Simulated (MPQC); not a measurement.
# CH3NO (formamide) at 5 levels

We compute a comparison of 5 runs (HF/STO-3G, HF/def2-SVP, B3LYP/def2-SVP, PBE0/def2-SVP, MP2/6-31G*) of CH3NO (formamide). 

The results are computed with MPQC 2.3.1.

**What is known from experiment.**

For gaseous formamide, a reference work gives a total dipole moment of 3.73 D [9], and another gives a proton affinity of 822.2 kJ/mol [8]. The compiled adiabatic ionisation energy from photoelectron spectroscopy is 10.13 eV, for removal of an electron from the 10a′ orbital [1]. A second compilation puts the first ionisation energy at 10.16 eV [2]. The vertical energy for the same orbital is 10.32 eV [1]. The 0.19 eV between the vertical and adiabatic values from the photoelectron work is a difference of definition, since only the adiabatic one includes relaxation of the ion's geometry. Deeper vertical ionisations are compiled at 14.18 eV (9a′), 14.75 eV (1a″) and 16.30 eV (8a′) [1]. The one-bond ¹³C–H coupling of the formyl group, from ¹³C NMR, is compiled as 188.3 Hz [10]; such couplings are normally measured in liquids, not in the gas.

The vibrational frequencies below belong to formamide in ices, not to the free molecule. The nearest to isolated conditions come from infrared absorption of formamide diluted in other ices at 15 K. In CO ice the C=O stretch lies at 1717.2 cm⁻¹, the NH₂ scissor at 1588.9 cm⁻¹ and the CH bend at 1393.9 cm⁻¹ [7]. In CO₂ ice the same modes appear at 1703.7, 1591.6 and 1398.0 cm⁻¹, the last being the main peak of its band [7]. A CN-stretch peak at 1277.0 cm⁻¹ in CO₂ ice weakens on warming, which the source takes as indicating the monomer, with a second peak assigned to the dimer [7].

Formamide ice deposited on gold, with some CO₂ as a pollutant, was measured at 15 K by reflection–absorption infrared spectroscopy. It shows the C=O stretch at 1683 cm⁻¹, the C–H stretch at 2886 cm⁻¹ and N–H stretches at 3169 and 3313 cm⁻¹ [5]. The C=O stretch thus differs by 34 cm⁻¹ between this ice and the dilute CO mixture. Stronger hydrogen bonding between formamide molecules is the likely main cause, as it lowers both C=O and N–H stretching frequencies.

Less direct are the bands that grow at 1698, 1390 and 1325 cm⁻¹ when a CO:NH₃ ice, deposited on CsI at 11 K, is irradiated with ultraviolet light. They are assigned to formamide by their match with its bands in a CO:NH₃:NH₂CHO mixture [6].

The thermochemical values are the most doubtful. The gas-phase enthalpy of formation is compiled as −46.5 kcal/mol [3] and as −193.9 kJ/mol [4]. The first is an older value, and both are more negative than the modern one, about −45 kcal/mol. The atomization enthalpy of 546.7 kcal/mol [3] rests on the older value and is therefore probably too large by one or two kcal/mol. A static calculation of the atomization energy should lie above the measured enthalpy by roughly 20 kcal/mol, because zero-point energy outweighs the thermal terms.

Sources

[1] a printed reference work, on ionization energies of small gas-phase molecules
[2] a printed reference work, on gas-phase proton affinities and ionisation energies
[3] a printed reference work, on atomization energies and formation heats of organic molecules
[4] a printed reference work, on standard thermodynamic properties of chemical substances
[5] "Hydrogenation at low temperatures does not always lead to saturation: the case of HNCO" (2015, arXiv:1502.03282)
[6] "Formation of NH2CHO and CH3CHO upon UV photoprocessing of interstellar ice analogs" (2020, arXiv:2004.01151)
[7] "The hunt for formamide in interstellar ices: A toolkit of laboratory infrared spectra in astronomically relevant ice mixtures and comparisons to ISO, Spitzer, and JWST observations" (2023, arXiv:2307.04790)
[8] a printed reference work, on gas-phase proton affinities of small molecules
[9] a printed reference work, on gas-phase electric dipole moments of small molecules
[10] a printed reference work, on carbon-13 NMR shifts and coupling constants

This is context; the session makes no direct comparison.

### 1 The molecule

CH3NO: 6 atoms, total charge 0, spin state singlet. SMILES: `NC=O`. The coordinates come from a GFN2-xTB relaxation. This is one conformer, not always the lowest.

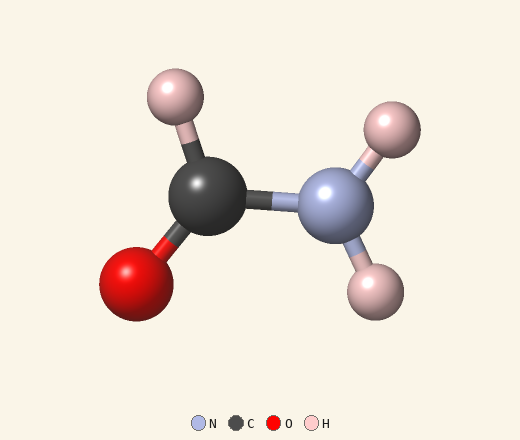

Viewed from a chosen angle; nitrogen light blue, carbon dark grey, oxygen red, hydrogen pink.

### 2 Energy and gradient at HF/STO-3G (run 1)

mol.in

```
molecule<Molecule>: (
   symmetry = c1
   unit = bohr
   { atoms geometry } = {
      N  [ 0.26552542  -1.10902357  -0.61703337 ]
      C  [ -0.25554766   1.06306543   0.60195336 ]
      O  [ -2.32064037   1.69417727   1.30253153 ]
      H  [ -1.16019735  -2.31270352  -0.99730296 ]
      H  [ 2.01561968  -1.56216100  -1.19013062 ]
      H  [ 1.45525919   2.22664540   0.90000096 ]
   }
)
basis<GaussianBasisSet>: (
   name = "STO-3G"
   molecule = $:molecule
   basisdir = "."
   puream = yes
)
mpqc: (
   checkpoint = no
   savestate = no
   restart = no
   do_energy = yes
   do_gradient = yes
   optimize = no
   mole<CLHF>: (
      molecule = $:molecule
      basis = $:basis
      total_charge = 0
      memory = 1000000000
      print_evals = yes
      print_npa = yes
      maxiter = 120
      value_accuracy = 1e-08
      guess_wavefunction<CLHF>: (
         molecule = $:molecule
         total_charge = 0
         memory = 1000000000
         value_accuracy = 1e-3
         basis<GaussianBasisSet>: (
            name = "3-21G"
            molecule = $:molecule
         )
      )
   )
)
```

The basis set STO-3G is read from a file made from the Basis Set Exchange's data (not shown).

Command:

```
$ mpqc mol.in > mol.out
```

What it wrote:

```text
MPQC: Massively Parallel Quantum Chemistry
[...]
      CLSCF::init: total charge = 0
[...]
      nbasis = 33
[...]
      iter     1 energy = -166.2769722448 delta = 1.85176e-01
[...]
  LUMO is    13   A =   0.344115
  total scf energy = -166.6838040054
[...]
Value of the MolecularEnergy: -166.6838040054
  Gradient of the MolecularEnergy:
      1   -0.0065816565
      2    0.0481130780
      3    0.0257164336
      4   -0.0247495347
      5   -0.0475864031
      6   -0.0202809825
      7    0.0393135367
      8   -0.0118979536
      9   -0.0132234981
     10    0.0036171464
     11    0.0076275876
     12    0.0034622306
[...]
      symmetry = c1
[...]
```

It took 0.22 s on 1 thread of Arm Neoverse V1, shared host.

### 3 Energy and gradient at HF/def2-SVP (run 2)

run.in

```
% CH3NO
molecule<Molecule>: (
    symmetry = c1
    unit = angstrom
    { atoms geometry } = {
        N  [ 0.140510 -0.586870 -0.326520 ]
        C  [ -0.135230 0.562550 0.318540 ]
        O  [ -1.228030 0.896520 0.689270 ]
        H  [ -0.613950 -1.223830 -0.527750 ]
        H  [ 1.066620 -0.826660 -0.629790 ]
        H  [ 0.770090 1.178290 0.476260 ]
    }
)
basis<GaussianBasisSet>: (
    name = "def2-SVP"
    molecule = $:molecule
    basisdir = "."
    puream = yes
)
mpqc: (
    checkpoint = no
    savestate = no
    restart = no
    do_energy = yes
    do_gradient = yes
    optimize = no
    mole<CLHF>: (
        molecule = $:molecule
        basis = $:basis
        total_charge = 0
        memory = 1000000000
        print_evals = yes
        print_npa = yes
        maxiter = 120
        value_accuracy = 1e-08
        guess_wavefunction<ExtendedHuckelWfn>: (
            molecule = $:molecule
            total_charge = 0
            multiplicity = 1
            basis<GaussianBasisSet>: (
                name = "STO-3G"
                molecule = $:molecule
            )
        )
    )
)
```

The basis set def2-SVP is read from a file made from the Basis Set Exchange's data (not shown).

Command:

```
$ mpqc run.in > run.out
```

What it wrote:

```text
MPQC: Massively Parallel Quantum Chemistry
[...]
  CLSCF::init: total charge = 0
[...]
  nbasis = 57
[...]
  iter     1 energy = -167.6710453341 delta = 1.14997e-01
[...]
  LUMO is    13   A =   0.172186
  total scf energy = -168.8070050009
[...]
Value of the MolecularEnergy: -168.8070050009
  Gradient of the MolecularEnergy:
      1    0.0019336334
      2    0.0079687665
      3    0.0040479811
      4    0.0184974137
      5   -0.0061783220
      6   -0.0067756689
      7   -0.0255663997
      8    0.0060456509
      9    0.0078080023
     10   -0.0058412293
     11   -0.0047435508
     12   -0.0014660877
[...]
      symmetry = c1
[...]
```

It took 5.1 s on 1 thread of Arm Neoverse V1, shared host; peak memory 0.23 GiB.

Runs 3 to 4 aren't shown in full; the table further down has their settings and results.

### 4 Energy and gradient at MP2/6-31G(d) (spherical functions) (run 5)

input.in

```
% CH3NO
molecule<Molecule>: (
   symmetry = c1
   unit = bohr
   { atoms geometry } = {
      N  [ 0.26552542    -1.10902357    -0.61703337 ]
      C  [ -0.25554766     1.06306543     0.60195336 ]
      O  [ -2.32064037     1.69417727     1.30253153 ]
      H  [ -1.16019735    -2.31270352    -0.99730296 ]
      H  [ 2.01561968    -1.56216100    -1.19013062 ]
      H  [ 1.45525919     2.22664540     0.90000096 ]
   }
)
basis<GaussianBasisSet>: (
   name = "6-31G*"
   molecule = $:molecule
   basisdir = "."
   puream = yes
)
mpqc: (
   checkpoint = no
   savestate = no
   restart = no
   do_energy = yes
   do_gradient = yes
   optimize = no
   mole<MBPT2>: (
      molecule = $:molecule
      basis = $:basis
      memory = 1000000000
      method = mp
      nfzc = 3
      reference<CLHF>: (
         molecule = $:molecule
         basis = $:basis
         total_charge = 0
         memory = 1000000000
         print_evals = yes
         maxiter = 120
         value_accuracy = 1e-08
         guess_wavefunction<ExtendedHuckelWfn>: (
            molecule = $:molecule
            total_charge = 0
            multiplicity = 1
            basis<GaussianBasisSet>: (
               name = "STO-3G"
               molecule = $:molecule
            )
         )
      )
   )
)
```

The basis set 6-31G* is read from a file made from the Basis Set Exchange's data (not shown).

Command:

```
$ mpqc input.in > input.out
```

What it wrote:

```text
MPQC: Massively Parallel Quantum Chemistry
[...]
  CLSCF::init: total charge = 0
[...]
  nbasis = 48
[...]
  iter     1 energy = -167.7658581605 delta = 1.36036e-01
[...]
  LUMO is    13   A =   0.209483
  total scf energy = -168.9290219920
[...]
  MP2 correlation energy [au]:         -0.457680320723
  MP2 energy [au]:                   -169.386702312758
[...]
Value of the MolecularEnergy: -169.3867023128
  Gradient of the MolecularEnergy:
      1   -0.0019099718
      2    0.0137326333
      3    0.0074094932
      4   -0.0342669939
      5   -0.0025919599
      6    0.0047681160
      7    0.0391192808
      8   -0.0127253467
      9   -0.0136568173
     10    0.0026158190
     11    0.0019344434
     12    0.0005740081
[...]
        symmetry = c1
[...]
```

It took 8.1 s on 1 thread of Arm Neoverse V1, shared host; peak memory 0.18 GiB.

### 5 Overview of the runs

| run | level | starting guess | integration grid | energy (Eh) | HOMO energy (eV) | LUMO energy (eV) | HOMO–LUMO gap (eV) | wall time |
| --- | --- | --- | --- | --- | --- | --- | --- | --- |
| 1 | HF/STO-3G | 3-21G | – | -166.683804 | -8.43 | 9.36 | 17.80 | 0.22 s |
| 2 | HF/def2-SVP | huckel STO-3G | – | -168.807005 | -11.38 | 4.69 | 16.06 | 5.1 s |
| 3 | B3LYP/def2-SVP | STO-3G | xfine | -169.768099 | -7.01 | 0.83 | 7.84 | 30 s |
| 4 | PBE0/def2-SVP | huckel STO-3G | xfine | -169.579415 | -7.32 | 1.08 | 8.39 | 31 s |
| 5 | MP2/6-31G* (spherical functions) | huckel STO-3G | – | -169.386702 | -11.27 | 5.70 | 16.97 | 8.1 s |

### 6 Summary of results

| quantity | value |
| --- | --- |
| run 5: total energy | -169.38670 Eh |
| run 5: HOMO energy (Hartree–Fock orbitals) | -11.27 eV |
| run 5: LUMO energy (Hartree–Fock orbitals) | 5.70 eV |
| run 5: HOMO–LUMO gap (Hartree–Fock orbitals) | 16.97 eV |
| run 5: correlation energy (3 core orbitals frozen) | -457.7 mEh |
| run 5: largest force on an atom | 2.229 eV/Å |

**Reading.** Over runs 1, 2, 3, 4 the HOMO–LUMO gap runs from 7.84 eV (B3LYP/def2-SVP) to 17.80 eV (HF/STO-3G). The two ends differ in method and basis. Totals of different functionals can't be ranked against each other. In run 1 the basis is minimal, so the values are rough. All runs together took 74 s, the longest 31 s.
